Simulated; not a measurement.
**V: relaxing cell and atoms and elastic constants**

The task, for V: 2 runs in a chain (relaxing cell and atoms and elastic constants).

Method: DFT PBEsol, scalar-relativistic, plane waves, PAW.

**Experimental background.**

Inelastic x-ray scattering and diffraction on single crystals in a diamond anvil cell, with helium or neon as the medium, place the onset of the rhombohedral (R-3m) distortion between 34 and 39 GPa at room temperature [3]. Earlier powder diffraction, quoted in the same paper, put the transition at 69 GPa [3]. The onset depends on how hydrostatic the pressure is, which may explain part of the difference.

Four-wire resistance of a 100 nm film grown by molecular beam epitaxy on Si/Si-N shows superconductivity setting in at about 5.2 K, in nominally zero field [4]. A 30 nm evaporated film on oxidised silicon has Tc = 4.18 K [5]. Both lie below the usual bulk value of about 5.4 K.

Electronic Raman scattering from an electropolished single crystal gives an electron-phonon coupling constant of 0.87, between the transport and McMillan values tabulated with it [2].

Dynamic nanoindentation of an ultra-fine-grained polycrystal (200 nm grains) gives a Young's modulus of 144 ± 1 GPa [1]. This is high against the usual 130 GPa or so.

Resonant soft x-ray Bragg diffraction from a V/Fe superlattice on MgO(001) gives peaks in the real refractive index of vanadium of 1.0065 at 513.6 eV (L3) and 1.0033 at 520.4 eV (L2) [6].

Sources

[1] "Dynamic nanoindentation testing: is there an influence on a material’s hardness?" (2017, doi:10.1080/21663831.2017.1331384)
[2] "Electronic Raman scattering in metals: effects of electron-phonon coupling" (2012, arXiv:1204.4582)
[3] "Phonon triggered rhombohedral lattice distortion in vanadium at high pressure" (2016, doi:10.1038/srep31887)
[4] "Crystal-Chemical Origins of the Ultrahigh Conductivity of Metallic Delafossites" (2023, arXiv:2308.14257)
[5] "On the origin of the controversial electrostatic field effect in superconductors" (2021, doi:10.1038/s41467-021-22998-0)
[6] "Refractive index of vanadium determined by resonant diffraction of soft x-rays" (2012, arXiv:1201.0109)

Compared below:

A printed reference work, data compilation reports, for a bulk crystal of V: debye temperature 383 K; lattice constant a 3.024 Å at 300 K.

How close the calculation comes is told below.

### Step 1. The structure to begin with

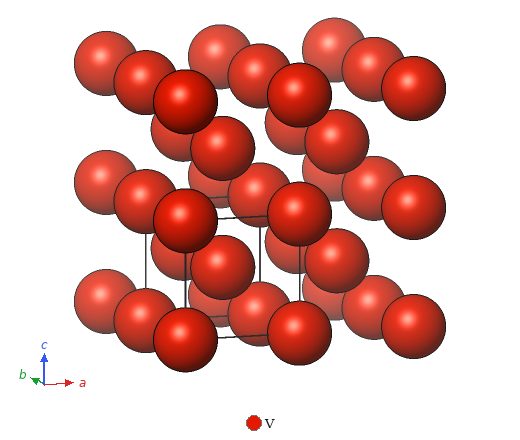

The starting structure, seen slightly off an axis (vanadium red). 2×2×2 cells are drawn. Atoms on the faces are drawn again on the opposite ones. The cell drawn here is the conventional one.

As a file:

```xyz
1
Lattice="-1.5000 1.5000 1.5000 1.5000 -1.5000 1.5000 1.5000 1.5000 -1.5000" Properties=species:S:1:pos:R:3 pbc="T T T"
V     0.0000    0.0000    0.0000
```

### Step 2. Relaxing cell and atoms: V, no spin

Input file input.yaml:

```yaml
crystal:
  lattice:
    - [-1.5, 1.5, 1.5]
    - [1.5, -1.5, 1.5]
    - [1.5, 1.5, -1.5]
  atoms:
    - { symbol: V, position: [0.0, 0.0, 0.0] }
scf:
  occupations: { method: gaussian, width: 0.1 }
output:
  forces: true
  stress: true
  eigenvalues: true
  write_density: true
  write_potential: true
  elf: true
  volumetric_format: npy
kpoints:
  mp_grid: { grid: [60, 60, 60] }
hamiltonian:
  xc: pbesol
relax:
  f_tol: 0.003
  max_steps: 60
  cell: { stress_tol: 0.02 }
```

The run is started by

```bash
> dft run input.yaml --threads 8 --pin off --max-ram 24576MiB --backend cpu --events-out ev --progress --plain --runs-dir out
```

Standard output, cut to the lines that bear on the results:

```text
Warning: RAYON_NUM_THREADS=8 ignored (pool sized by the plan → 8); use --threads N
[...]
Pseudopotentials: kind: paw
Pseudopotential: V, paw, valence charge 13, recommended cutoff 420 eV (normal), V.paw
Functional definition: PBEsol
[...]
Crystal: 1 atoms, lattice volume = 13.500 Å³
Basis set: ecut = 420 eV, 249 PW (Γ), exchange–correlation on 36×36×36 points (8 copies of the dense FFT grid, shifted against one another)
Bands: 11, of which v1, the nominal top of the filled ones, is band 7 counted from 1 (6 counted from 0)
Symmetry: 48 space group operations
Space group: Im-3m (ITA 229), of the structure as read, at distance tolerance 2.4e-5 Å
k-points: 5216 of 216000
[...]
SCF iter   1: F=—  HF=-2885.283251 eV  |F-HF|=—  |Δ(HF+E_count)|=         —  Δρ=1.03e-2  dr2=8.75e-3  ethr=1.77e-3  ⟨swp⟩=4.0  Hψ=289507  notcnv=0
[...]
relax step   1: F+E_penalty+E_count = -2885.28076511 eV  Δ(F+E_penalty+E_count) = +0.000e0 eV  max|allowed force component| = 0.000e0 eV/Å  Δτ_max = 0.0000 Å  P = -7.595 GPa  Ω = 13.500 Å³  (6 SCF iters, dr2 threshold 1.00e-7 eV, accepted)
[...]
relax step   4: F+E_penalty+E_count = -2885.29451122 eV  Δ(F+E_penalty+E_count) = -1.716e-6 eV  max|allowed force component| = 0.000e0 eV/Å  Δτ_max = 0.0000 Å  P = -0.000 GPa  Ω = 12.948 Å³  energy of the carried Pulay correction = +2.339e-4 eV  (3 SCF iters, dr2 threshold 5.15e-9 eV, accepted)
[...]
relax step   5: F+E_penalty+E_count = -2885.29429867 eV  Δ(F+E_penalty+E_count) = +2.126e-4 eV  max|allowed force component| = 0.000e0 eV/Å  Δτ_max = 0.0000 Å  P = -0.007 GPa  Ω = 12.948 Å³  stress off target by 6.65e-3 GPa  SCF on the basis re-selected at this cell (its energy is not [...]
SCF converged after 5 iterations
Free energy (F): -2885.294299 eV
[...]
E sigma→0 (E₀):  -2885.290025 eV
Entropy (-TS):   -0.008546 eV (-8.546 meV/atom)
Fermi energy:    17.160214 eV
[...]
--- Forces (eV/Å), atoms counted from 1 ---
  atom   1  V     -0.00000000     0.00000000     0.00000000
[...]
--- Stress (GPa, compression-positive) ---
       -0.006654       0.000000      -0.000000
       -0.000000      -0.006654       0.000000
       -0.000000       0.000000      -0.006654
  P = ⅓ Tr σ = -0.0067 GPa (-0.067 kbar)
--- Band table (eV; the first three rows and the last of 5216) ---
  k-point 0: bands = ["-46.2490", "-19.5793", "-19.5793", "-19.5793", "10.4745", "17.5809", "17.5809", "17.5809", "19.6926", "19.6926", "38.0050"]
[...]
--- Relaxed structure (4 steps of the walk, 4 accepted, 1 SCFs on fresh bases) ---
  F+E_penalty+E_count = -2885.29429867 eV   max|allowed force component| = 0.000e0 eV/Å   (the final SCF, on the basis selected at the relaxed cell)
  cell:  # Å, volume = 12.9484 Å³
    - [-1.479287130534991, 1.479287130534991, 1.479287130534991]
    - [1.479287130534991, -1.479287130534991, 1.479287130534991]
    - [1.479287130534991, 1.479287130534991, -1.479287130534991]
  atoms:
    - { symbol: V, position: [0.0, 0.0, 0.0] }
```

Run time: 34 s. Hardware: 8 threads of Arm Neoverse V2, shared host; peak memory 1.4 GiB.

Relaxation path:

```csv
step,energy from step 1 (eV/cell),largest force component (eV/Å),pressure (GPa),volume (Å³)
1,0.0000,0.0000,-7.59,13.50
2,-0.0136,0.0000,0.78,12.90
3,-0.0137,0.0000,-0.05,12.95
4,-0.0137,0.0000,0.00,12.95
5,-0.0135,0.0000,-0.01,12.95
```

Step 1 is the start. Step 5 repeats the geometry before it on a plane-wave basis chosen anew for that cell, so its energy need not be comparable with the rows above.

Lengths and angles in the start's conventional setting:

|  | before | after | change |
| --- | --- | --- | --- |
| a (Å) | 3.000 | 2.959 | -1.4 % |
| b (Å) | 3.000 | 2.959 | -1.4 % |
| c (Å) | 3.000 | 2.959 | -1.4 % |
| volume (Å³/atom) | 13.50 | 12.95 | -4.1 % |
| shortest distance (Å) | 2.598 | 2.562 | -1.4 % |
| space group (0.01 Å) | Im-3m | Im-3m | same |

Forces and stress were held to the start's 48 operations: a distortion of lower symmetry was not tested.

The maps below are laid out on this run's own conventional cell (a, b, c = 2.959, 2.959, 2.959 Å).

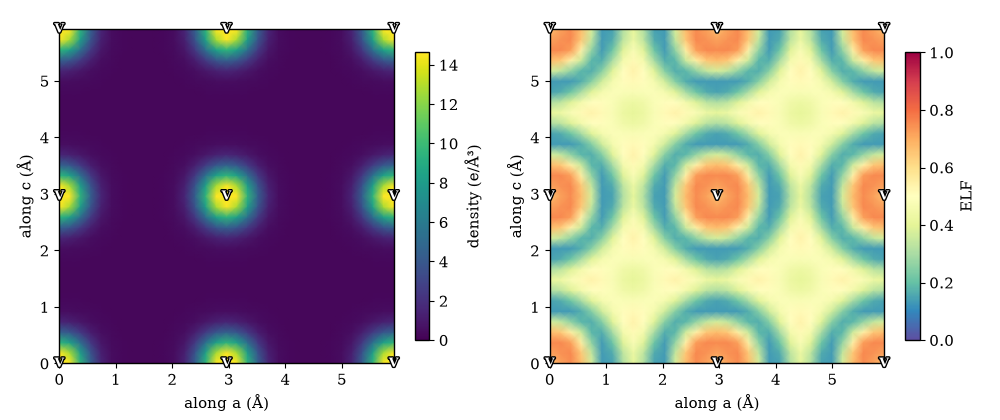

Density (left) and ELF (right) in a lattice plane of the grid's cell (edges 2.96 and 2.96 Å, at 0.000 of the third edge), which holds V. Only atoms in the plane are labelled; the density scale stops at 14.63 e/Å³. Both are smooth fields of the valence electrons: close to the nuclei they are not physical.

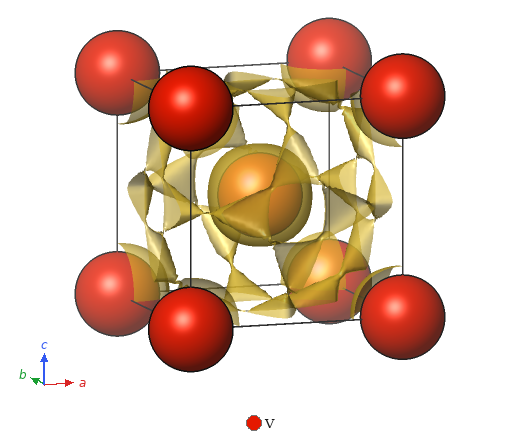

Surface of ELF = 0.48, drawn in one cell.

Maxima of ELF outside the ion cores: 0.54 between the atoms, 1.7 Å from V.

(Part 1 of 2 ends here.)
